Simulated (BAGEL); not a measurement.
**S2 (SMILES S=S) at CASPT2(12,8)/cc-pVTZ (density fitting with qzvpp-jkfit)**

Aim: the vertical ionisation energy of S2 at CASPT2(12,8)/cc-pVTZ (density fitting with qzvpp-jkfit), from 2 runs. 

Program for the calculation: BAGEL 1.2.2.

**What is known from experiment.**

Reference works put the equilibrium bond length of gaseous S₂ at 1.889 Å [7] and, rounded, 1.89 Å [8]. The harmonic stretching constant is 725.68 cm⁻¹ for ³²S₂ [7], with 725.6 cm⁻¹ also tabulated [8]; both are harmonic constants, not observed fundamentals. For dissociation into two sulfur atoms, compilations give 102.6 kcal/mol at 298 K [4], a figure that recurs as the S–S bond energy [5], and a D₀ of 4.38 eV [6]. D₀ is counted from the lowest vibrational level to ground-state atoms. A well depth calculated without spin-orbit coupling should therefore exceed it by about 0.09 eV, half from zero-point energy and half from the spin-orbit splitting of the atoms. The compiled enthalpy of formation of the gas is 30.80 ± 0.2 kcal/mol at 0 K [1] and 31.02 kcal/mol at 298.15 K, the latter relative to rhombic sulfur [2]; a third table has 129.03 kJ/mol [3], which falls between them. These enthalpies involve the solid element as well as the molecule, so the dissociation energy is the more direct comparison for a molecular calculation.

The first ionisation energy is compiled as 9.36 eV [9] and 9.4 eV [8], while a photoelectron value of 9.38 eV is quoted from earlier work [10]. The compiled electron affinity is 1.66 eV [11]. Double ionisation was measured by electron-ion coincidence spectroscopy on an effusive vapour from heated HgS, with ion selection used to exclude mercury contamination [10]. Spectra taken at photon energies of 40.81 and 90 eV were very similar and place vertical double ionisation at 27.3 ± 0.8 eV, leading to the ¹Σg⁺ state formed by removing the two outermost πg electrons [10]. By comparison with calculations, the next two dication states were assigned as 1 ³Σu⁺, a weak shoulder with an energy of 28.8 ± 0.8 eV, and 1 ³Δu, a stronger peak near 30.0 ± 0.8 eV [10]. In the charge-separated channel, which yields S⁺ + S⁺, the most prominent feature lies at 30.9 ± 0.8 eV and was identified as 1 ³Πg [10]. The error ranges of neighbouring dication states overlap.

Sources

[1] a printed reference work, on enthalpies of formation of small gas molecules
[2] a printed reference work, on heats and free energies of formation of compounds
[3] a printed reference work, on thermochemical and exergy tables of inorganic chemicals
[4] a printed reference work, on bond dissociation energies of gaseous molecules
[5] a printed reference work, on lone pairs, electronegativity and diatomic bond energies
[6] a printed reference work, on spectroscopic constants of diatomic molecules
[7] a printed reference work, on spectroscopic constants of diatomic molecules
[8] a printed reference work, on atomic polarizabilities and spectroscopic constants of diatomic molecules
[9] a printed reference work, on ionic radii, ionisation potentials and electron affinities
[10] "An experimental and theoretical characterization of the electronic structure of doubly ionised disulfur" (2022, doi:10.1038/s41598-022-16327-8)
[11] a printed reference work, on molecular dipole moments, polarizabilities and electron affinities

The runs below aren't set against these values.

## (1) The system as given

S2 has 2 atoms, charge 0, and is taken as a triplet. SMILES: `S=S`. Geometry: the measured bond length.

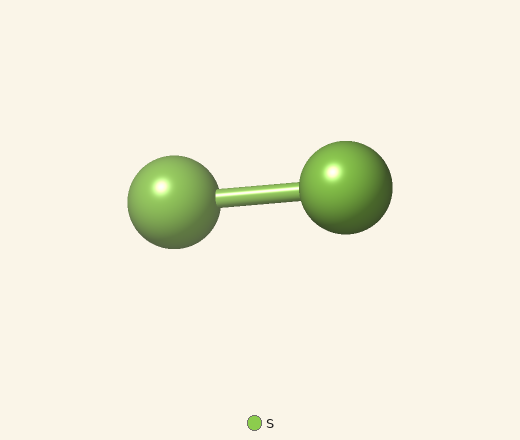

The structure, seen from a chosen angle (sulfur green).

## (2) A single-point energy at CASPT2(12,8)/cc-pVTZ (density fitting with qzvpp-jkfit)

job.json

```json
{ "bagel": [

{
  "title": "molecule",
  "basis": "cc-pvtz.json",
  "df_basis": "qzvpp-jkfit",
  "angstrom": true,
  "geometry": [
    { "atom": "S", "xyz": [    0.000000,    0.000000,    0.000000 ] },
    { "atom": "S", "xyz": [    0.000000,    0.000000,    1.889200 ] }
  ]
},
{ "title": "hf" },
{ "title": "casscf", "nstate": 1, "nact": 8, "nclosed": 10, "nspin": 2, "maxiter": 200, "natocc": true },
{ "title": "print", "file": "orbitals.molden", "orbitals": true },
{ "title": "smith", "method": "caspt2", "ms": true, "xms": true, "sssr": true, "shift": 0.0, "ncore": 10 }

]}
```

The basis set cc-pVTZ is read from a file made from the Basis Set Exchange's data (not shown).

Command:

```bash
$ BAGEL_NUM_THREADS=1 BAGEL job.json > job.out
```

Standard output:

```text
* using 1 threads per process

  ===============================================================
  ===============================================================

  *** Geometry ***

  { "atom" : "S", "xyz" : [      0.000000,      0.000000,      0.000000 ] },
  { "atom" : "S", "xyz" : [      0.000000,      0.000000,      3.570071 ] },

  Number of auxiliary basis functions:      256

  Since a DF basis is specified, we compute 2- and 3-index integrals:
    o Being stored without compression. Storage requirement is 0.009 GB

  Number of basis functions:       68
  Number of electrons      :       32

    * METHOD: MOLECULE                             0.11

  *** RHF ***

  === Nuclear Repulsion ===
    71.7072654730

      * DIIS with orbital gradients will be used.

  === RHF iteration (cc-pvtz.json) ===
      0       -795.02386979          0.00617607           0.03
      1       -795.04029359          0.00235736           0.03
      2       -795.04184933          0.00077640           0.03
      3       -795.04207549          0.00011985           0.03
      4       -795.04208057          0.00002440           0.03
      5       -795.04208085          0.00000509           0.03
      6       -795.04208087          0.00000060           0.03
      7       -795.04208087          0.00000011           0.03
      8       -795.04208087          0.00000003           0.03
      9       -795.04208087          0.00000001           0.03
    * SCF iteration converged.

    * Permanent dipole moment:
           (   -0.000000,    -0.000000,    -0.000000) a.u.

    * METHOD: HF                                   0.40

  ---------------------------
      CASSCF calculation
  ---------------------------

    * nstate   :      1
    * nclosed  :     10
    * nact     :      8
    * nvirt    :     50
  === CASSCF iteration (cc-pvtz.json) ===

    * Using the second-order algorithm

      0  0      -795.09796298     8.41e-03      0.03

      1  0      -795.12635641     8.54e-04      0.24

      2  0      -795.12838844     7.78e-05      0.18

      3  0      -795.12840389     1.95e-05      0.15

      4  0      -795.12840503     6.33e-06      0.18

      5  0      -795.12840514     2.03e-06      0.17

      6  0      -795.12840515     6.35e-07      0.17

      7  0      -795.12840515     1.97e-07      0.17

      8  0      -795.12840515     6.09e-08      0.18

      9  0      -795.12840515     1.88e-08      0.15

     10  0      -795.12840515     5.80e-09      0.14

    * Second-order optimization converged. *

     guess   0:   closed 11111...             open .....11.

  === FCI iteration ===

      0  0      -795.08106289     1.06e-02      0.00
      1  0      -795.12583929     2.81e-03      0.00
      2  0      -795.12832976     4.78e-04      0.00
      3  0      -795.12840242     8.43e-05      0.00
      4  0      -795.12840507     1.46e-05      0.00
      5  0      -795.12840514     4.49e-06      0.00
      6  0      -795.12840515     9.54e-07      0.00
      7  0      -795.12840515     1.93e-07      0.00
      8  0      -795.12840515     3.41e-08      0.00
      9  0      -795.12840515     5.59e-09      0.00
     10  0      -795.12840515     1.01e-09      0.00
     11  0      -795.12840515     1.05e-10      0.00
     12  0 *    -795.12840515     1.89e-11      0.00

     * ci vector, state   0, <S^2> = 2.0000
       22222aa.     0.9739054759
       222aa22.    -0.1436786825
       22ba2a2a    -0.0758274751
       22b2a2aa    -0.0758274751
       22.22aa2    -0.0708904549
       22a2a2ab    -0.0680956572
       22aa2a2b    -0.0680956571

    * METHOD: CASSCF                               1.81

    * METHOD: PRINT                                0.01

  === SMITH program ===

    * freezing 10 orbitals

    * Approximate memory requirement for SMITH calulation per MPI process:
      o Storage requirement for T-amplitude, lambda, and residual is 0.00 GB
      o Storage requirement for MO integrals is 0.00 GB
    * Calculating and saving rdm4f

    * Zeroth order energy : state  0       -6.9274223480

    * CASPT2 iteration is performed using redundant basis

      ---- iteration ----

        0    -0.29780394     0.00432581      0.19
        1    -0.29836896     0.00030666      0.23
        2    -0.29837602     0.00002759      0.20
        3    -0.29837605     0.00000188      0.19
        4    -0.29837605     0.00000019      0.20

      -------------------

    * CASPT2 energy : state  0     -795.4267811968
        reference weight              0.8782097488

    * METHOD: SMITH                                2.16

  ===============================================================
```

It took 5.1 s on 1 thread of Intel Xeon Platinum 8259CL at 2.50GHz (Skylake/Cascade Lake), shared host; peak memory 0.1 GiB.

## (3) The doublet cation, same level

calc.json

```json
{ "bagel" : [

{
  "title" : "molecule",
  "basis" : "cc-pvtz.json",
  "df_basis" : "qzvpp-jkfit",
  "angstrom" : "true",
  "geometry" : [
    { "atom" : "S", "xyz" : [    0.000000,    0.000000,    0.000000 ] },
    { "atom" : "S", "xyz" : [    0.000000,    0.000000,    1.889200 ] }
  ]
},
{
  "title" : "hf",
  "charge" : 2
},
{
  "title" : "casscf",
  "nstate" : 1,
  "nact" : 8,
  "nclosed" : 10,
  "charge" : 1,
  "nspin" : 1,
  "maxiter" : 200,
  "natocc" : "true"
},
{
  "title" : "print",
  "file" : "orbitals.molden",
  "orbitals" : "true"
},
{
  "title" : "smith",
  "method" : "caspt2",
  "ms" : "true",
  "xms" : "true",
  "sssr" : "true",
  "shift" : 0.0,
  "ncore" : 10
}

]}
```

The basis set cc-pVTZ is read from a file made from the Basis Set Exchange's data (not shown).

Command:

```bash
$ BAGEL_NUM_THREADS=1 BAGEL calc.json > calc.out
```

Standard output:

```text
* using 1 threads per process

  ===============================================================
  ===============================================================

  *** Geometry ***

  { "atom" : "S", "xyz" : [      0.000000,      0.000000,      0.000000 ] },
  { "atom" : "S", "xyz" : [      0.000000,      0.000000,      3.570071 ] },

  Number of auxiliary basis functions:      256

  Since a DF basis is specified, we compute 2- and 3-index integrals:
    o Being stored without compression. Storage requirement is 0.009 GB

  Number of basis functions:       68
  Number of electrons      :       32

    * METHOD: MOLECULE                             0.09

  *** RHF ***

  === Nuclear Repulsion ===
    71.7072654730

      * DIIS with orbital gradients will be used.

  === RHF iteration (cc-pvtz.json) ===
      0       -794.05447039          0.01110538           0.02
      1       -794.10843767          0.00304740           0.02
      2       -794.11092515          0.00068212           0.02
      3       -794.11114196          0.00015855           0.02
      4       -794.11115260          0.00001468           0.02
      5       -794.11115272          0.00000420           0.02
      6       -794.11115273          0.00000089           0.03
      7       -794.11115273          0.00000013           0.03
      8       -794.11115273          0.00000003           0.03
      9       -794.11115273          0.00000000           0.02
    * SCF iteration converged.

    * Permanent dipole moment:
           (   -0.000000,    -0.000000,     0.000000) a.u.

    * METHOD: HF                                   0.32

  ---------------------------
      CASSCF calculation
  ---------------------------

    * nstate   :      1
    * nclosed  :     10
    * nact     :      8
    * nvirt    :     50
  === CASSCF iteration (cc-pvtz.json) ===

    * Using the second-order algorithm

      0  0      -794.79986695     1.31e-02      0.03

      1  0      -794.82976885     1.04e-03      0.19

      2  0      -794.83082525     1.01e-04      0.21

      3  0      -794.83084783     2.52e-05      0.23

      4  0      -794.83084948     7.94e-06      0.21

      5  0      -794.83084962     2.38e-06      0.21

      6  0      -794.83084963     6.94e-07      0.21

      7  0      -794.83084963     2.00e-07      0.23

      8  0      -794.83084963     5.75e-08      0.16

      9  0      -794.83084963     1.65e-08      0.15

     10  0      -794.83084963     4.73e-09      0.14

    * Second-order optimization converged. *

     guess   0:   closed 11111...             open .....1..

  === FCI iteration ===

      0  0      -794.73643010     8.19e-03      0.00
      1  0      -794.81939118     3.15e-03      0.00
      2  0      -794.83013818     7.31e-04      0.00
      3  0      -794.83079066     2.09e-04      0.00
      4  0      -794.83084477     6.66e-05      0.00
      5  0      -794.83084926     1.99e-05      0.00
      6  0      -794.83084960     5.17e-06      0.00
      7  0      -794.83084963     1.32e-06      0.00
      8  0      -794.83084963     3.27e-07      0.00
      9  0      -794.83084963     8.53e-08      0.00
     10  0      -794.83084963     2.48e-08      0.00
     11  0      -794.83084963     4.69e-09      0.00
     12  0      -794.83084963     1.07e-09      0.00
     13  0      -794.83084963     3.98e-10      0.00
     14  0      -794.83084963     1.72e-10      0.00
     15  0 *    -794.83084963     4.23e-11      0.00

     * ci vector, state   0, <S^2> = 0.7500
       22222a..    -0.9504707395
       2222.a2.    -0.1889651962
       222ab2a.     0.1246940444
       222aa2b.     0.0777101294
       22ba22.a    -0.0712227125
       22.22a.2    -0.0668820999
       22b2aaba     0.0632980462
       22a2baab     0.0587493240
       22aa22.b     0.0585240082

    * METHOD: CASSCF                               2.04

    * METHOD: PRINT                                0.01

  === SMITH program ===

    * freezing 10 orbitals

    * Approximate memory requirement for SMITH calulation per MPI process:
      o Storage requirement for T-amplitude, lambda, and residual is 0.00 GB
      o Storage requirement for MO integrals is 0.00 GB
    * Calculating and saving rdm4f

    * Zeroth order energy : state  0       -9.7666255828

    * CASPT2 iteration is performed using redundant basis

      ---- iteration ----

        0    -0.25262029     0.00485292      0.17
        1    -0.25332154     0.00032468      0.17
        2    -0.25332846     0.00002837      0.17
        3    -0.25332849     0.00000213      0.18
        4    -0.25332849     0.00000020      0.18

      -------------------

    * CASPT2 energy : state  0     -795.0841781155
        reference weight              0.8993808282

    * METHOD: SMITH                                2.30

  ===============================================================
```

Wall time 5.1 s (1 thread of Intel Xeon Platinum 8259CL at 2.50GHz (Skylake/Cascade Lake), shared host); peak memory 0.15 GiB.

## (4) Summary of results

Level: CASPT2(12,8)/cc-pVTZ (density fitting with qzvpp-jkfit), 10 core orbitals frozen.

| quantity | value |
| --- | --- |
| triplet S2: total energy | -795.42678 Eh |
| doublet cation: total energy | -795.08418 Eh |
| vertical ionisation energy (to the doublet cation) | 9.323 eV |

What this shows: The vertical ionisation energy comes to 9.32 eV (900 kJ/mol).
